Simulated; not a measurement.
# TlBr: the potential curve near its minimum

Aim: the potential curve near its minimum, for TlBr, with the cost of each level.

Computed with an electronic-structure code (the levels named in each step, unless a step's input says otherwise).

**What was measured.**

From a printed reference work, data compilation, for the gas of BrTl: rotational constant 0.0424 cm⁻¹.

Liu, Meijer, Perez-Rios, Phys. Chem. Chem. Phys. 22 (2020) 24191 reports, for the gas of BrTl: dipole moment 4.49 D.

The results are compared with them further down.

## Step 1: Starting point

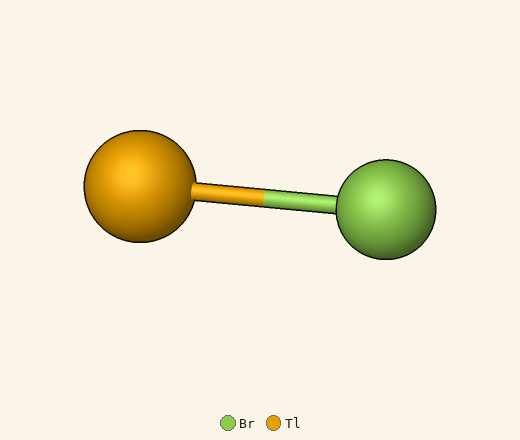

The starting structure, seen from a chosen angle (bromine green, thallium amber).

Structure file:

```xyz
2

Br    0.0000    0.0000    0.0000
Tl    0.0000    0.0000    2.7009
```

## Step 2: A rough first relaxation, PBE-D4/def2-SVP

This run stands in another session on the same molecule. It ended at:

```xyz
2

Br    0.0000    0.0000    0.0085
Tl    0.0000    0.0000    2.6924
```

## Step 3: Relaxation, PBE0-D4/def2-TZVPP

This run stands in another session on the same molecule. It ended at:

```xyz
2

Br    0.0000    0.0000    0.0270
Tl    0.0000    0.0000    2.6739
```

## Step 4: Bond length 2.3293 Å, PBE0-D4/def2-QZVPP

File input.yaml:

```yaml
crystal:
  periodic: [false, false, false]
  atoms:
    - { symbol: Br, position_ang: [0.0, 0.0, 0.0] }
    - { symbol: Tl, position_ang: [0.0, 0.0, 2.3293] }
basis:
  gaussian: { orbitals: def2-QZVPP.json }
hamiltonian:
  xc: pbe0
  dispersion: d4
```

Launch:

```bash
dft run input.yaml --threads 4 --pin off --max-ram 10240MiB --backend cpu --events-out ev --progress --plain --runs-dir out
```

The log of the run, shortened:

```text
Warning: RAYON_NUM_THREADS=4 ignored (pool sized by the plan → 4); use --threads N
[...]
Functional definition: PBE0
[...]
1044 factors; their error is unknown
[...]
mean field -74735.85775407 eV, -2746.4921146781 hartree, gradient 6.1e-5 eV, S^2 0.000000; 0 other end points of the search recorded, 0 dependent functions left out
reference -74735.85777867 eV, -2746.4921155823 hartree; 28, 28 occupied and 143, 143 virtual orbitals, 1044 factors
Total energy: -74735.89890790 eV, -2746.4936270537 hartree
```

Wall time 3.2 s (4 threads of Intel Xeon at 2.50GHz (Skylake/Cascade Lake), shared host); peak memory 0.38 GiB.

## Step 5: Bond length 2.4352 Å, PBE0-D4/def2-QZVPP

Edit input.yaml of step 4 so:

```diff
@@ -4,3 +4,3 @@
     - { symbol: Br, position_ang: [0.0, 0.0, 0.0] }
-    - { symbol: Tl, position_ang: [0.0, 0.0, 2.3293] }
+    - { symbol: Tl, position_ang: [0.0, 0.0, 2.4352] }
 basis:
```

Launch:

```bash
dft run input.yaml --threads 4 --pin off --max-ram 10240MiB --backend cpu --events-out ev --progress --plain --runs-dir out
```

The log of the run, shortened:

```text
Warning: RAYON_NUM_THREADS=4 ignored (pool sized by the plan → 4); use --threads N
[...]
[... 1 set-up line as earlier in the session ...]
[...]
1044 factors; their error is unknown
[...]
mean field -74736.20752772 eV, -2746.5049686229 hartree, gradient 3.9e-5 eV, S^2 0.000000; 0 other end points of the search recorded, 0 dependent functions left out
reference -74736.20755307 eV, -2746.5049695545 hartree; 28, 28 occupied and 143, 143 virtual orbitals, 1044 factors
Total energy: -74736.24857429 eV, -2746.5064770563 hartree
```

It took 3 s on 4 threads of Intel Xeon at 2.50GHz (Skylake/Cascade Lake), shared host; peak memory 0.38 GiB.

## Step 6: Bond length 2.5278 Å, PBE0-D4/def2-QZVPP

Edit input.yaml of step 5 so:

```diff
@@ -4,3 +4,3 @@
     - { symbol: Br, position_ang: [0.0, 0.0, 0.0] }
-    - { symbol: Tl, position_ang: [0.0, 0.0, 2.4352] }
+    - { symbol: Tl, position_ang: [0.0, 0.0, 2.5278] }
 basis:
```

Launch:

```bash
dft run input.yaml --threads 4 --pin off --max-ram 10240MiB --backend cpu --events-out ev --progress --plain --runs-dir out
```

The log of the run, shortened:

```text
Warning: RAYON_NUM_THREADS=4 ignored (pool sized by the plan → 4); use --threads N
[...]
[... 1 set-up line as earlier in the session ...]
[...]
1044 factors; their error is unknown
[...]
mean field -74736.36428358 eV, -2746.5107292943 hartree, gradient 3.8e-5 eV, S^2 0.000000; 0 other end points of the search recorded, 0 dependent functions left out
reference -74736.36430960 eV, -2746.5107302508 hartree; 28, 28 occupied and 143, 143 virtual orbitals, 1044 factors
Total energy: -74736.40521894 eV, -2746.5122336412 hartree
```

Run time: 3.1 s. Hardware: 4 threads of Intel Xeon at 2.50GHz (Skylake/Cascade Lake), shared host; peak memory 0.38 GiB.

## Step 7: Bond length 2.594 Å, PBE0-D4/def2-QZVPP

Edit input.yaml of step 6 so:

```diff
@@ -4,3 +4,3 @@
     - { symbol: Br, position_ang: [0.0, 0.0, 0.0] }
-    - { symbol: Tl, position_ang: [0.0, 0.0, 2.5278] }
+    - { symbol: Tl, position_ang: [0.0, 0.0, 2.594] }
 basis:
```

Launch:

```bash
dft run input.yaml --threads 4 --pin off --max-ram 10240MiB --backend cpu --events-out ev --progress --plain --runs-dir out
```

The log of the run, shortened:

```text
Warning: RAYON_NUM_THREADS=4 ignored (pool sized by the plan → 4); use --threads N
[...]
[... 1 set-up line as earlier in the session ...]
[...]
1044 factors; their error is unknown
[...]
mean field -74736.41407527 eV, -2746.5125591054 hartree, gradient 4.1e-5 eV, S^2 0.000000; 0 other end points of the search recorded, 0 dependent functions left out
reference -74736.41410178 eV, -2746.5125600796 hartree; 28, 28 occupied and 143, 143 virtual orbitals, 1044 factors
Total energy: -74736.45491933 eV, -2746.5140600968 hartree
```

Wall time 2.7 s (4 threads of Intel Xeon at 2.50GHz (Skylake/Cascade Lake), shared host); peak memory 0.38 GiB.

## Step 8: Bond length 2.647 Å, PBE0-D4/def2-QZVPP

Edit input.yaml of step 7 so:

```diff
@@ -4,3 +4,3 @@
     - { symbol: Br, position_ang: [0.0, 0.0, 0.0] }
-    - { symbol: Tl, position_ang: [0.0, 0.0, 2.594] }
+    - { symbol: Tl, position_ang: [0.0, 0.0, 2.647] }
 basis:
```

Launch:

```bash
dft run input.yaml --threads 4 --pin off --max-ram 10240MiB --backend cpu --events-out ev --progress --plain --runs-dir out
```

The log of the run, shortened:

```text
Warning: RAYON_NUM_THREADS=4 ignored (pool sized by the plan → 4); use --threads N
[...]
[... 1 set-up line as earlier in the session ...]
[...]
1044 factors; their error is unknown
[...]
mean field -74736.42497548 eV, -2746.5129596805 hartree, gradient 5.3e-5 eV, S^2 0.000000; 0 other end points of the search recorded, 0 dependent functions left out
reference -74736.42500237 eV, -2746.5129606687 hartree; 28, 28 occupied and 143, 143 virtual orbitals, 1044 factors
Total energy: -74736.46573823 eV, -2746.5144576842 hartree
```

Wall time 2.7 s (4 threads of Intel Xeon at 2.50GHz (Skylake/Cascade Lake), shared host); peak memory 0.38 GiB.

## Step 9: Bond length 2.7131 Å, PBE0-D4/def2-QZVPP

Edit input.yaml of step 8 so:

```diff
@@ -4,3 +4,3 @@
     - { symbol: Br, position_ang: [0.0, 0.0, 0.0] }
-    - { symbol: Tl, position_ang: [0.0, 0.0, 2.647] }
+    - { symbol: Tl, position_ang: [0.0, 0.0, 2.7131] }
 basis:
```

Launch:

```bash
dft run input.yaml --threads 4 --pin off --max-ram 10240MiB --backend cpu --events-out ev --progress --plain --runs-dir out
```

The log of the run, shortened:

```text
Warning: RAYON_NUM_THREADS=4 ignored (pool sized by the plan → 4); use --threads N
[...]
[... 1 set-up line as earlier in the session ...]
[...]
1044 factors; their error is unknown
[...]
mean field -74736.40981629 eV, -2746.5124025906 hartree, gradient 8.2e-5 eV, S^2 0.000000; 0 other end points of the search recorded, 0 dependent functions left out
reference -74736.40984365 eV, -2746.5124035962 hartree; 28, 28 occupied and 143, 143 virtual orbitals, 1044 factors
Total energy: -74736.45046583 eV, -2746.5138964335 hartree
```

Run time: 2.8 s. Hardware: 4 threads of Intel Xeon at 2.50GHz (Skylake/Cascade Lake), shared host; peak memory 0.38 GiB.

## Step 10: Bond length 2.7925 Å, PBE0-D4/def2-QZVPP

Edit input.yaml of step 9 so:

```diff
@@ -4,3 +4,3 @@
     - { symbol: Br, position_ang: [0.0, 0.0, 0.0] }
-    - { symbol: Tl, position_ang: [0.0, 0.0, 2.7131] }
+    - { symbol: Tl, position_ang: [0.0, 0.0, 2.7925] }
 basis:
```

Launch:

```bash
dft run input.yaml --threads 4 --pin off --max-ram 10240MiB --backend cpu --events-out ev --progress --plain --runs-dir out
```

The log of the run, shortened:

```text
Warning: RAYON_NUM_THREADS=4 ignored (pool sized by the plan → 4); use --threads N
[...]
[... 1 set-up line as earlier in the session ...]
[...]
1044 factors; their error is unknown
[...]
mean field -74736.35866123 eV, -2746.5105226769 hartree, gradient 8.5e-6 eV, S^2 0.000000; 0 other end points of the search recorded, 0 dependent functions left out
reference -74736.35868916 eV, -2746.5105237033 hartree; 28, 28 occupied and 143, 143 virtual orbitals, 1044 factors
Total energy: -74736.39915369 eV, -2746.5120107474 hartree
```

It took 3 s on 4 threads of Intel Xeon at 2.50GHz (Skylake/Cascade Lake), shared host; peak memory 0.38 GiB.

## Step 11: Bond length 2.8852 Å, PBE0-D4/def2-QZVPP

Edit input.yaml of step 10 so:

```diff
@@ -4,3 +4,3 @@
     - { symbol: Br, position_ang: [0.0, 0.0, 0.0] }
-    - { symbol: Tl, position_ang: [0.0, 0.0, 2.7925] }
+    - { symbol: Tl, position_ang: [0.0, 0.0, 2.8852] }
 basis:
```

Launch:

```bash
dft run input.yaml --threads 4 --pin off --max-ram 10240MiB --backend cpu --events-out ev --progress --plain --runs-dir out
```

The log of the run, shortened:

```text
Warning: RAYON_NUM_THREADS=4 ignored (pool sized by the plan → 4); use --threads N
[...]
[... 1 set-up line as earlier in the session ...]
[...]
1044 factors; their error is unknown
[...]
mean field -74736.26563859 eV, -2746.5071041577 hartree, gradient 4.0e-5 eV, S^2 0.000000; 0 other end points of the search recorded, 0 dependent functions left out
reference -74736.26566717 eV, -2746.5071052081 hartree; 28, 28 occupied and 143, 143 virtual orbitals, 1044 factors
Total energy: -74736.30590845 eV, -2746.5085840481 hartree
```

Run time: 2.8 s. Hardware: 4 threads of Intel Xeon at 2.50GHz (Skylake/Cascade Lake), shared host; peak memory 0.38 GiB.

## Step 12: Bond length 3.0175 Å, PBE0-D4/def2-QZVPP

Edit input.yaml of step 11 so:

```diff
@@ -4,3 +4,3 @@
     - { symbol: Br, position_ang: [0.0, 0.0, 0.0] }
-    - { symbol: Tl, position_ang: [0.0, 0.0, 2.8852] }
+    - { symbol: Tl, position_ang: [0.0, 0.0, 3.0175] }
 basis:
```

Launch:

```bash
dft run input.yaml --threads 4 --pin off --max-ram 10240MiB --backend cpu --events-out ev --progress --plain --runs-dir out
```

The log of the run, shortened:

```text
Warning: RAYON_NUM_THREADS=4 ignored (pool sized by the plan → 4); use --threads N
[...]
[... 1 set-up line as earlier in the session ...]
[...]
1044 factors; their error is unknown
[...]
mean field -74736.09235145 eV, -2746.5007359731 hartree, gradient 5.8e-5 eV, S^2 0.000000; 0 other end points of the search recorded, 0 dependent functions left out
reference -74736.09238096 eV, -2746.5007370573 hartree; 28, 28 occupied and 143, 143 virtual orbitals, 1044 factors
Total energy: -74736.13218190 eV, -2746.5021997152 hartree
```

Run time: 3.1 s. Hardware: 4 threads of Intel Xeon at 2.50GHz (Skylake/Cascade Lake), shared host; peak memory 0.38 GiB.

## Step 13: Bond length 2.3293 Å, PBE-D4/def2-QZVPP

File input.yaml:

```yaml
crystal:
  periodic: [false, false, false]
  atoms:
    - { symbol: Br, position_ang: [0.0, 0.0, 0.0] }
    - { symbol: Tl, position_ang: [0.0, 0.0, 2.3293] }
basis:
  gaussian: { orbitals: def2-QZVPP.json }
hamiltonian:
  xc: pbe
  dispersion: d4
```

Launch:

```bash
dft run input.yaml --threads 4 --pin off --max-ram 10240MiB --backend cpu --events-out ev --progress --plain --runs-dir out
```

The log of the run, shortened:

```text
Warning: RAYON_NUM_THREADS=4 ignored (pool sized by the plan → 4); use --threads N
[...]
Functional definition: PBE
[...]
853 factors; their error is unknown
[...]
mean field -74734.50532692 eV, -2746.4424138973 hartree, gradient 7.4e-6 eV, S^2 0.000000; 0 other end points of the search recorded, 0 dependent functions left out
reference -74734.50536079 eV, -2746.4424151420 hartree; 28, 28 occupied and 143, 143 virtual orbitals, 853 factors
Total energy: -74734.55402237 eV, -2746.4442034221 hartree
```

Run time: 2.8 s. Hardware: 4 threads of Intel Xeon at 2.50GHz (Skylake/Cascade Lake), shared host; peak memory 0.2 GiB.

## Step 14: Bond length 2.4352 Å, PBE-D4/def2-QZVPP

Edit input.yaml of step 13 so:

```diff
@@ -4,3 +4,3 @@
     - { symbol: Br, position_ang: [0.0, 0.0, 0.0] }
-    - { symbol: Tl, position_ang: [0.0, 0.0, 2.3293] }
+    - { symbol: Tl, position_ang: [0.0, 0.0, 2.4352] }
 basis:
```

Launch:

```bash
dft run input.yaml --threads 4 --pin off --max-ram 10240MiB --backend cpu --events-out ev --progress --plain --runs-dir out
```

The log of the run, shortened:

```text
Warning: RAYON_NUM_THREADS=4 ignored (pool sized by the plan → 4); use --threads N
[...]
[... 1 set-up line as earlier in the session ...]
[...]
853 factors; their error is unknown
[...]
mean field -74734.87540648 eV, -2746.4560140703 hartree, gradient 2.8e-5 eV, S^2 0.000000; 0 other end points of the search recorded, 0 dependent functions left out
reference -74734.87544148 eV, -2746.4560153563 hartree; 28, 28 occupied and 143, 143 virtual orbitals, 853 factors
Total energy: -74734.92393674 eV, -2746.4577975244 hartree
```

Run time: 2.3 s. Hardware: 4 threads of Intel Xeon at 2.50GHz (Skylake/Cascade Lake), shared host; peak memory 0.2 GiB.

## Step 15: Bond length 2.5278 Å, PBE-D4/def2-QZVPP

Edit input.yaml of step 14 so:

```diff
@@ -4,3 +4,3 @@
     - { symbol: Br, position_ang: [0.0, 0.0, 0.0] }
-    - { symbol: Tl, position_ang: [0.0, 0.0, 2.4352] }
+    - { symbol: Tl, position_ang: [0.0, 0.0, 2.5278] }
 basis:
```

Launch:

```bash
dft run input.yaml --threads 4 --pin off --max-ram 10240MiB --backend cpu --events-out ev --progress --plain --runs-dir out
```

The log of the run, shortened:

```text
Warning: RAYON_NUM_THREADS=4 ignored (pool sized by the plan → 4); use --threads N
[...]
[... 1 set-up line as earlier in the session ...]
[...]
853 factors; their error is unknown
[...]
mean field -74735.04866802 eV, -2746.4623813143 hartree, gradient 3.6e-5 eV, S^2 0.000000; 0 other end points of the search recorded, 0 dependent functions left out
reference -74735.04870404 eV, -2746.4623826381 hartree; 28, 28 occupied and 143, 143 virtual orbitals, 853 factors
Total energy: -74735.09702520 eV, -2746.4641584080 hartree
```

Run time: 2 s. Hardware: 4 threads of Intel Xeon at 2.50GHz (Skylake/Cascade Lake), shared host; peak memory 0.2 GiB.

## Step 16: Bond length 2.594 Å, PBE-D4/def2-QZVPP

Edit input.yaml of step 15 so:

```diff
@@ -4,3 +4,3 @@
     - { symbol: Br, position_ang: [0.0, 0.0, 0.0] }
-    - { symbol: Tl, position_ang: [0.0, 0.0, 2.5278] }
+    - { symbol: Tl, position_ang: [0.0, 0.0, 2.594] }
 basis:
```

Launch:

```bash
dft run input.yaml --threads 4 --pin off --max-ram 10240MiB --backend cpu --events-out ev --progress --plain --runs-dir out
```

The log of the run, shortened:

```text
Warning: RAYON_NUM_THREADS=4 ignored (pool sized by the plan → 4); use --threads N
[...]
[... 1 set-up line as earlier in the session ...]
[...]
853 factors; their error is unknown
[...]
mean field -74735.10948150 eV, -2746.4646161686 hartree, gradient 4.2e-5 eV, S^2 0.000000; 0 other end points of the search recorded, 0 dependent functions left out
reference -74735.10951826 eV, -2746.4646175193 hartree; 28, 28 occupied and 143, 143 virtual orbitals, 853 factors
Total energy: -74735.15769564 eV, -2746.4663880056 hartree
```

Run time: 1.9 s. Hardware: 4 threads of Intel Xeon at 2.50GHz (Skylake/Cascade Lake), shared host; peak memory 0.2 GiB.

## Step 17: Bond length 2.647 Å, PBE-D4/def2-QZVPP

Edit input.yaml of step 16 so:

```diff
@@ -4,3 +4,3 @@
     - { symbol: Br, position_ang: [0.0, 0.0, 0.0] }
-    - { symbol: Tl, position_ang: [0.0, 0.0, 2.594] }
+    - { symbol: Tl, position_ang: [0.0, 0.0, 2.647] }
 basis:
```

Launch:

```bash
dft run input.yaml --threads 4 --pin off --max-ram 10240MiB --backend cpu --events-out ev --progress --plain --runs-dir out
```

The log of the run, shortened:

```text
Warning: RAYON_NUM_THREADS=4 ignored (pool sized by the plan → 4); use --threads N
[...]
[... 1 set-up line as earlier in the session ...]
[...]
853 factors; their error is unknown
[...]
mean field -74735.12873837 eV, -2746.4653238456 hartree, gradient 1.2e-5 eV, S^2 0.000000; 0 other end points of the search recorded, 0 dependent functions left out
reference -74735.12877570 eV, -2746.4653252173 hartree; 28, 28 occupied and 143, 143 virtual orbitals, 853 factors
Total energy: -74735.17682471 eV, -2746.4670909859 hartree
```

It took 1.9 s on 4 threads of Intel Xeon at 2.50GHz (Skylake/Cascade Lake), shared host; peak memory 0.2 GiB.

## Step 18: Bond length 2.7131 Å, PBE-D4/def2-QZVPP

Edit input.yaml of step 17 so:

```diff
@@ -4,3 +4,3 @@
     - { symbol: Br, position_ang: [0.0, 0.0, 0.0] }
-    - { symbol: Tl, position_ang: [0.0, 0.0, 2.647] }
+    - { symbol: Tl, position_ang: [0.0, 0.0, 2.7131] }
 basis:
```

Launch:

```bash
dft run input.yaml --threads 4 --pin off --max-ram 10240MiB --backend cpu --events-out ev --progress --plain --runs-dir out
```

The log of the run, shortened:

```text
Warning: RAYON_NUM_THREADS=4 ignored (pool sized by the plan → 4); use --threads N
[...]
[... 1 set-up line as earlier in the session ...]
[...]
853 factors; their error is unknown
[...]
mean field -74735.12344101 eV, -2746.4651291709 hartree, gradient 4.6e-5 eV, S^2 0.000000; 0 other end points of the search recorded, 0 dependent functions left out
reference -74735.12347902 eV, -2746.4651305679 hartree; 28, 28 occupied and 143, 143 virtual orbitals, 853 factors
Total energy: -74735.17134908 eV, -2746.4668897600 hartree
```

It took 1.8 s on 4 threads of Intel Xeon at 2.50GHz (Skylake/Cascade Lake), shared host; peak memory 0.2 GiB.

## Step 19: Bond length 2.7925 Å, PBE-D4/def2-QZVPP

Edit input.yaml of step 18 so:

```diff
@@ -4,3 +4,3 @@
     - { symbol: Br, position_ang: [0.0, 0.0, 0.0] }
-    - { symbol: Tl, position_ang: [0.0, 0.0, 2.7131] }
+    - { symbol: Tl, position_ang: [0.0, 0.0, 2.7925] }
 basis:
```

Launch:

```bash
dft run input.yaml --threads 4 --pin off --max-ram 10240MiB --backend cpu --events-out ev --progress --plain --runs-dir out
```

The log of the run, shortened:

```text
Warning: RAYON_NUM_THREADS=4 ignored (pool sized by the plan → 4); use --threads N
[...]
[... 1 set-up line as earlier in the session ...]
[...]
853 factors; their error is unknown
[...]
mean field -74735.08334382 eV, -2746.4636556263 hartree, gradient 6.0e-5 eV, S^2 0.000000; 0 other end points of the search recorded, 0 dependent functions left out
reference -74735.08338261 eV, -2746.4636570520 hartree; 28, 28 occupied and 143, 143 virtual orbitals, 853 factors
Total energy: -74735.13100495 eV, -2746.4654071407 hartree
```

Run time: 1.8 s. Hardware: 4 threads of Intel Xeon at 2.50GHz (Skylake/Cascade Lake), shared host; peak memory 0.2 GiB.

## Step 20: Bond length 2.8852 Å, PBE-D4/def2-QZVPP

Edit input.yaml of step 19 so:

```diff
@@ -4,3 +4,3 @@
     - { symbol: Br, position_ang: [0.0, 0.0, 0.0] }
-    - { symbol: Tl, position_ang: [0.0, 0.0, 2.7925] }
+    - { symbol: Tl, position_ang: [0.0, 0.0, 2.8852] }
 basis:
```

Launch:

```bash
dft run input.yaml --threads 4 --pin off --max-ram 10240MiB --backend cpu --events-out ev --progress --plain --runs-dir out
```

The log of the run, shortened:

```text
Warning: RAYON_NUM_THREADS=4 ignored (pool sized by the plan → 4); use --threads N
[...]
[... 1 set-up line as earlier in the session ...]
[...]
853 factors; their error is unknown
[...]
mean field -74735.00225047 eV, -2746.4606755007 hartree, gradient 6.4e-5 eV, S^2 0.000000; 0 other end points of the search recorded, 0 dependent functions left out
reference -74735.00229011 eV, -2746.4606769574 hartree; 28, 28 occupied and 143, 143 virtual orbitals, 853 factors
Total energy: -74735.04956499 eV, -2746.4624142774 hartree
```

Wall time 1.7 s (4 threads of Intel Xeon at 2.50GHz (Skylake/Cascade Lake), shared host); peak memory 0.2 GiB.

## Step 21: Bond length 3.0175 Å, PBE-D4/def2-QZVPP

Edit input.yaml of step 20 so:

```diff
@@ -4,3 +4,3 @@
     - { symbol: Br, position_ang: [0.0, 0.0, 0.0] }
-    - { symbol: Tl, position_ang: [0.0, 0.0, 2.8852] }
+    - { symbol: Tl, position_ang: [0.0, 0.0, 3.0175] }
 basis:
```

Launch:

```bash
dft run input.yaml --threads 4 --pin off --max-ram 10240MiB --backend cpu --events-out ev --progress --plain --runs-dir out
```

The log of the run, shortened:

```text
Warning: RAYON_NUM_THREADS=4 ignored (pool sized by the plan → 4); use --threads N
[...]
[... 1 set-up line as earlier in the session ...]
[...]
853 factors; their error is unknown
[...]
mean field -74734.84442793 eV, -2746.4548756296 hartree, gradient 3.2e-5 eV, S^2 0.000000; 0 other end points of the search recorded, 0 dependent functions left out
reference -74734.84446865 eV, -2746.4548771259 hartree; 28, 28 occupied and 143, 143 virtual orbitals, 853 factors
Total energy: -74734.89107943 eV, -2746.4565900403 hartree
```

It took 2.1 s on 4 threads of Intel Xeon at 2.50GHz (Skylake/Cascade Lake), shared host; peak memory 0.2 GiB.

## Step 22: Bond length 2.3293 Å, r2SCAN-D4/def2-QZVPP

File input.yaml:

```yaml
crystal:
  periodic: [false, false, false]
  atoms:
    - { symbol: Br, position_ang: [0.0, 0.0, 0.0] }
    - { symbol: Tl, position_ang: [0.0, 0.0, 2.3293] }
basis:
  gaussian: { orbitals: def2-QZVPP.json }
hamiltonian:
  xc: r2scan
  dispersion: d4
```

Launch:

```bash
dft run input.yaml --threads 4 --pin off --max-ram 10240MiB --backend cpu --events-out ev --progress --plain --runs-dir out
```

The log of the run, shortened:

```text
Warning: RAYON_NUM_THREADS=4 ignored (pool sized by the plan → 4); use --threads N
[...]
Functional definition: r2SCAN
[...]
853 factors; their error is unknown
[...]
mean field -74745.74534622 eV, -2746.8554769879 hartree, gradient 1.9e-5 eV, S^2 0.000000; 0 other end points of the search recorded, 0 dependent functions left out
reference -74745.74535627 eV, -2746.8554773572 hartree; 28, 28 occupied and 143, 143 virtual orbitals, 853 factors
Total energy: -74745.75325815 eV, -2746.8557677457 hartree
```

It took 3.7 s on 4 threads of Intel Xeon at 2.50GHz (Skylake/Cascade Lake), shared host; peak memory 0.22 GiB.

(Continued in part 2 of 2.)
